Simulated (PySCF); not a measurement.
# r2SCAN/STO-6G run of NF3 (nitrogen trifluoride)

What is the vertical singlet–triplet gap of NF3 (nitrogen trifluoride) at r2SCAN/STO-6G? The job is set up through a Python script.

The results are computed with PySCF 2.14.0.

7 further runs of the same task are left out: 2 that didn't finish, 5 set aside as unsound or not needed.

**Experimental background.**

NF₃ is a trigonal pyramid with three equivalent N–F single bonds and a lone pair on nitrogen. Reference works give the bond length as 1.371 Å [4], 1.37 Å [5] and 1.36 ± 0.02 Å [6], and the F–N–F angle as 102.1° [5], 102.3° [7] and 102.5 ± 1.5° [6]. These compiled geometries are a guide rather than a fine test.

The compiled rotational constants are more precise: B₀ = 0.356282 cm⁻¹ for the ¹⁴N species [9], and 10680.96 MHz perpendicular to the symmetry axis, from rotational spectroscopy [10]. After conversion of units they agree to about one part in 10⁵. A bond length of 1.371 Å with an angle of 102.1° reproduces them to about 0.1%, whereas 1.36 Å with 102.5° gives a constant more than 1% too large, though still within the uncertainty of that bond length.

Two compiled fundamentals belong to the N–F stretches: ν₁, the symmetric one, at 1032 cm⁻¹ and ν₃, the degenerate one, at 905 cm⁻¹ [13].

The mean N–F bond energy is compiled as 66.7 kcal/mol [8]. Removing the first fluorine, NF₃ → NF₂ + F, takes 58.4 ± 4.4 kcal/mol [3], a different quantity. This was derived through a thermochemical cycle from the N₂F₄ dissociation enthalpy, measured by mass spectrometry, and literature formation enthalpies, among them −29.7 ± 1.8 kcal/mol for NF₃, quoted from earlier work [3].

For the formation enthalpy of the gas, reference works give a standard value of −132.1 kJ/mol [1], about −32 kcal/mol, and −30.06 ± 0.3 kcal/mol for the ideal gas at 0 K [2]. The gap between these two has the sign and rough size expected for warming from 0 K to room temperature. Putting the standard value into the cycle would raise the first dissociation energy by about 2 kcal/mol, well inside its uncertainty.

A static calculation should give harmonic stretching wavenumbers roughly 20 cm⁻¹ above the fundamentals, an equilibrium rotational constant slightly above B₀, and an atomisation energy larger by the zero-point energy, roughly 6 kcal/mol.

The compiled dipole moments are small and close together: 0.23 D [5], 0.235 D [11] and 0.24 D [12]. Reference works also give a ¹⁴N quadrupole coupling with a magnitude of 7.07 MHz in the gas [14] (the constant along the symmetry axis is negative) and an average ground-state dipole polarizability of 3.62 × 10⁻²⁴ cm³ [15]. The latter is a static value that likely includes a vibrational part, so a purely electronic polarizability should come out clearly lower. The compiled first ionisation energy, 13.2 eV [16], is an old value; the modern one is near 13 eV.

Sources

[1] a printed reference work, on standard thermodynamic data of inorganic substances
[2] a printed reference work, on enthalpies of formation of small gas molecules
[3] "Mass Spectrometric Study of NF2, NF3, N2F2, and N2F4" (1961, doi:10.6028/jres.065A.041)
[4] a printed reference work, on bond lengths, covalent radii and electronegativity differences
[5] a printed reference work, on dipole moments and bond data of small molecules
[6] a printed reference work, on bond lengths and angles of inorganic molecules
[7] a printed reference work, on bond angles and electron pair repulsion in molecules
[8] a printed reference work, on polar covalence and bond energies of gaseous halides
[9] a printed reference work, on rotational constants and geometries of four-atomic molecules
[10] a printed reference work, on rotational energy levels of symmetric rotor molecules
[11] a printed reference work, on permittivity and dipole moments of gases
[12] a printed reference work, on molecular shape and dipole moments of molecules
[13] a printed reference work, on rotational constants, vibrational frequencies and rotation barriers of molecules
[14] a printed reference work, on nuclear quadrupole resonance of inorganic compounds
[15] a printed reference work, on average electric dipole polarizabilities of molecules
[16] a printed reference work, on ionisation energies of atoms and small molecules

The runs below aren't set against these values.

## 1. The structure to begin with

NF3 has 4 atoms, charge 0, and is taken as a singlet. SMILES: `FN(F)F`. The coordinates come from a PBE0-D4/def2-TZVP relaxation.

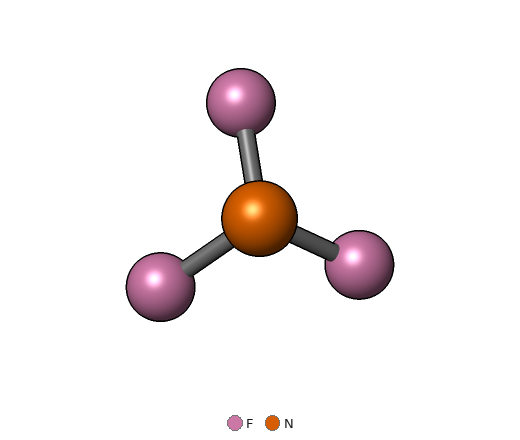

Viewed from a chosen angle; fluorine pink, nitrogen orange.

## 2. A single-point energy at r2SCAN/STO-6G

The input, input.py:

```python
# FN(F)F
from pyscf import gto, dft

system = gto.Mole()
system.atom = '''
F    0.614010   0.000340   1.066930
N    0.353420  -0.074150  -0.266250
F   -0.636280  -1.006490  -0.312240
F   -0.331150   1.080310  -0.488440
'''
system.basis = 'sto-6g'
system.verbose = 3
system.spin = 0
system.max_memory = 1860
system.build()

mf = dft.RKS(system)
mf.xc = 'r2scan'
mf.conv_tol = 1e-10
mf.grids.level = 5
mf.kernel()
if not mf.converged:
    mf = mf.newton().run(mf.mo_coeff, mf.mo_occ)

energy = mf.e_tot
print(f'total energy: {energy:.8f} hartree')
```

On the command line:

```
$ OMP_NUM_THREADS=1 python input.py
```

The program printed:

```text
converged SCF energy = -352.338720032824
total energy: -352.33872003 hartree
```

Run time: 4.2 s. Hardware: 1 thread of Arm Neoverse V2, shared host; peak memory 0.2 GiB.

## 3. The triplet, same level

The input, input.xyz:

```xyz
4
F3N
F      0.614010     0.000340     1.066930
N      0.353420    -0.074150    -0.266250
F     -0.636280    -1.006490    -0.312240
F     -0.331150     1.080310    -0.488440
```

The input, calc.py:

```python
from pyscf import gto, dft

system = gto.Mole()
system.atom = 'input.xyz'
system.max_memory = 1860
system.charge = 0
system.basis = 'sto-6g'
system.spin = 2
system.verbose = 3
system.build()

mf = dft.UKS(system, xc='r2scan')
mf.grids.level = 5
mf.conv_tol = 1e-10
mf.kernel()
if not mf.converged:
    mf = mf.newton().run(mf.mo_coeff, mf.mo_occ)

e_final = mf.e_tot
print('E(%s) = %.9f' % ('R2SCAN', e_final))
```

On the command line:

```
$ OMP_NUM_THREADS=1 python calc.py
```

The program printed:

```text
WARN: HOMO 0.0936412776255601 >= LUMO -0.297436984839152

WARN: HOMO 0.0819027675245205 >= LUMO -0.0664667005126441

WARN: HOMO 0.103563305310006 >= LUMO -0.0790751328971834

WARN: HOMO 0.150077865863963 >= LUMO -0.0747588773904267

WARN: HOMO 0.145891325553865 >= LUMO -0.0832433294843858

WARN: HOMO 0.145260223932369 >= LUMO -0.0815991246669794

WARN: HOMO 0.145062742469213 >= LUMO -0.0815716470295097

WARN: HOMO 0.144938664771306 >= LUMO -0.0815350969018072

WARN: HOMO 0.144958912649953 >= LUMO -0.0813343162373503

WARN: HOMO 0.145043509186233 >= LUMO -0.0812031520194912

WARN: HOMO 0.145040911814057 >= LUMO -0.0811975225380885

WARN: HOMO 0.145040164286181 >= LUMO -0.0811970378066276

WARN: HOMO 0.145040355234121 >= LUMO -0.0811968505171535

WARN: HOMO 0.145040390091404 >= LUMO -0.0811968481318222

WARN: HOMO 0.145040387207131 >= LUMO -0.0811968458592182

converged SCF energy = -352.072186565634  <S^2> = 2.0034982  2S+1 = 3.0023312
E(R2SCAN) = -352.072186566
```

It took 9.6 s on 1 thread of Arm Neoverse V2, shared host; peak memory 0.21 GiB.

## 4. Summary of results

At r2SCAN/STO-6G:

```
                                        quantity          value
                           singlet: total energy  -352.33872 Eh
                          singlet: dipole moment         0.50 D
                            singlet: HOMO energy       -3.73 eV
                            singlet: LUMO energy        4.67 eV
                          singlet: HOMO–LUMO gap        8.40 eV
                           triplet: total energy  -352.07219 Eh
                          triplet: dipole moment         0.27 D
                                   triplet: ⟨S²⟩          2.003
vertical energy of the triplet above the singlet       7.253 eV
```

At this shape the triplet lies 7.25 eV (167 kcal/mol) above the singlet. In a minimal basis such a difference can be off by several eV, whatever the method.
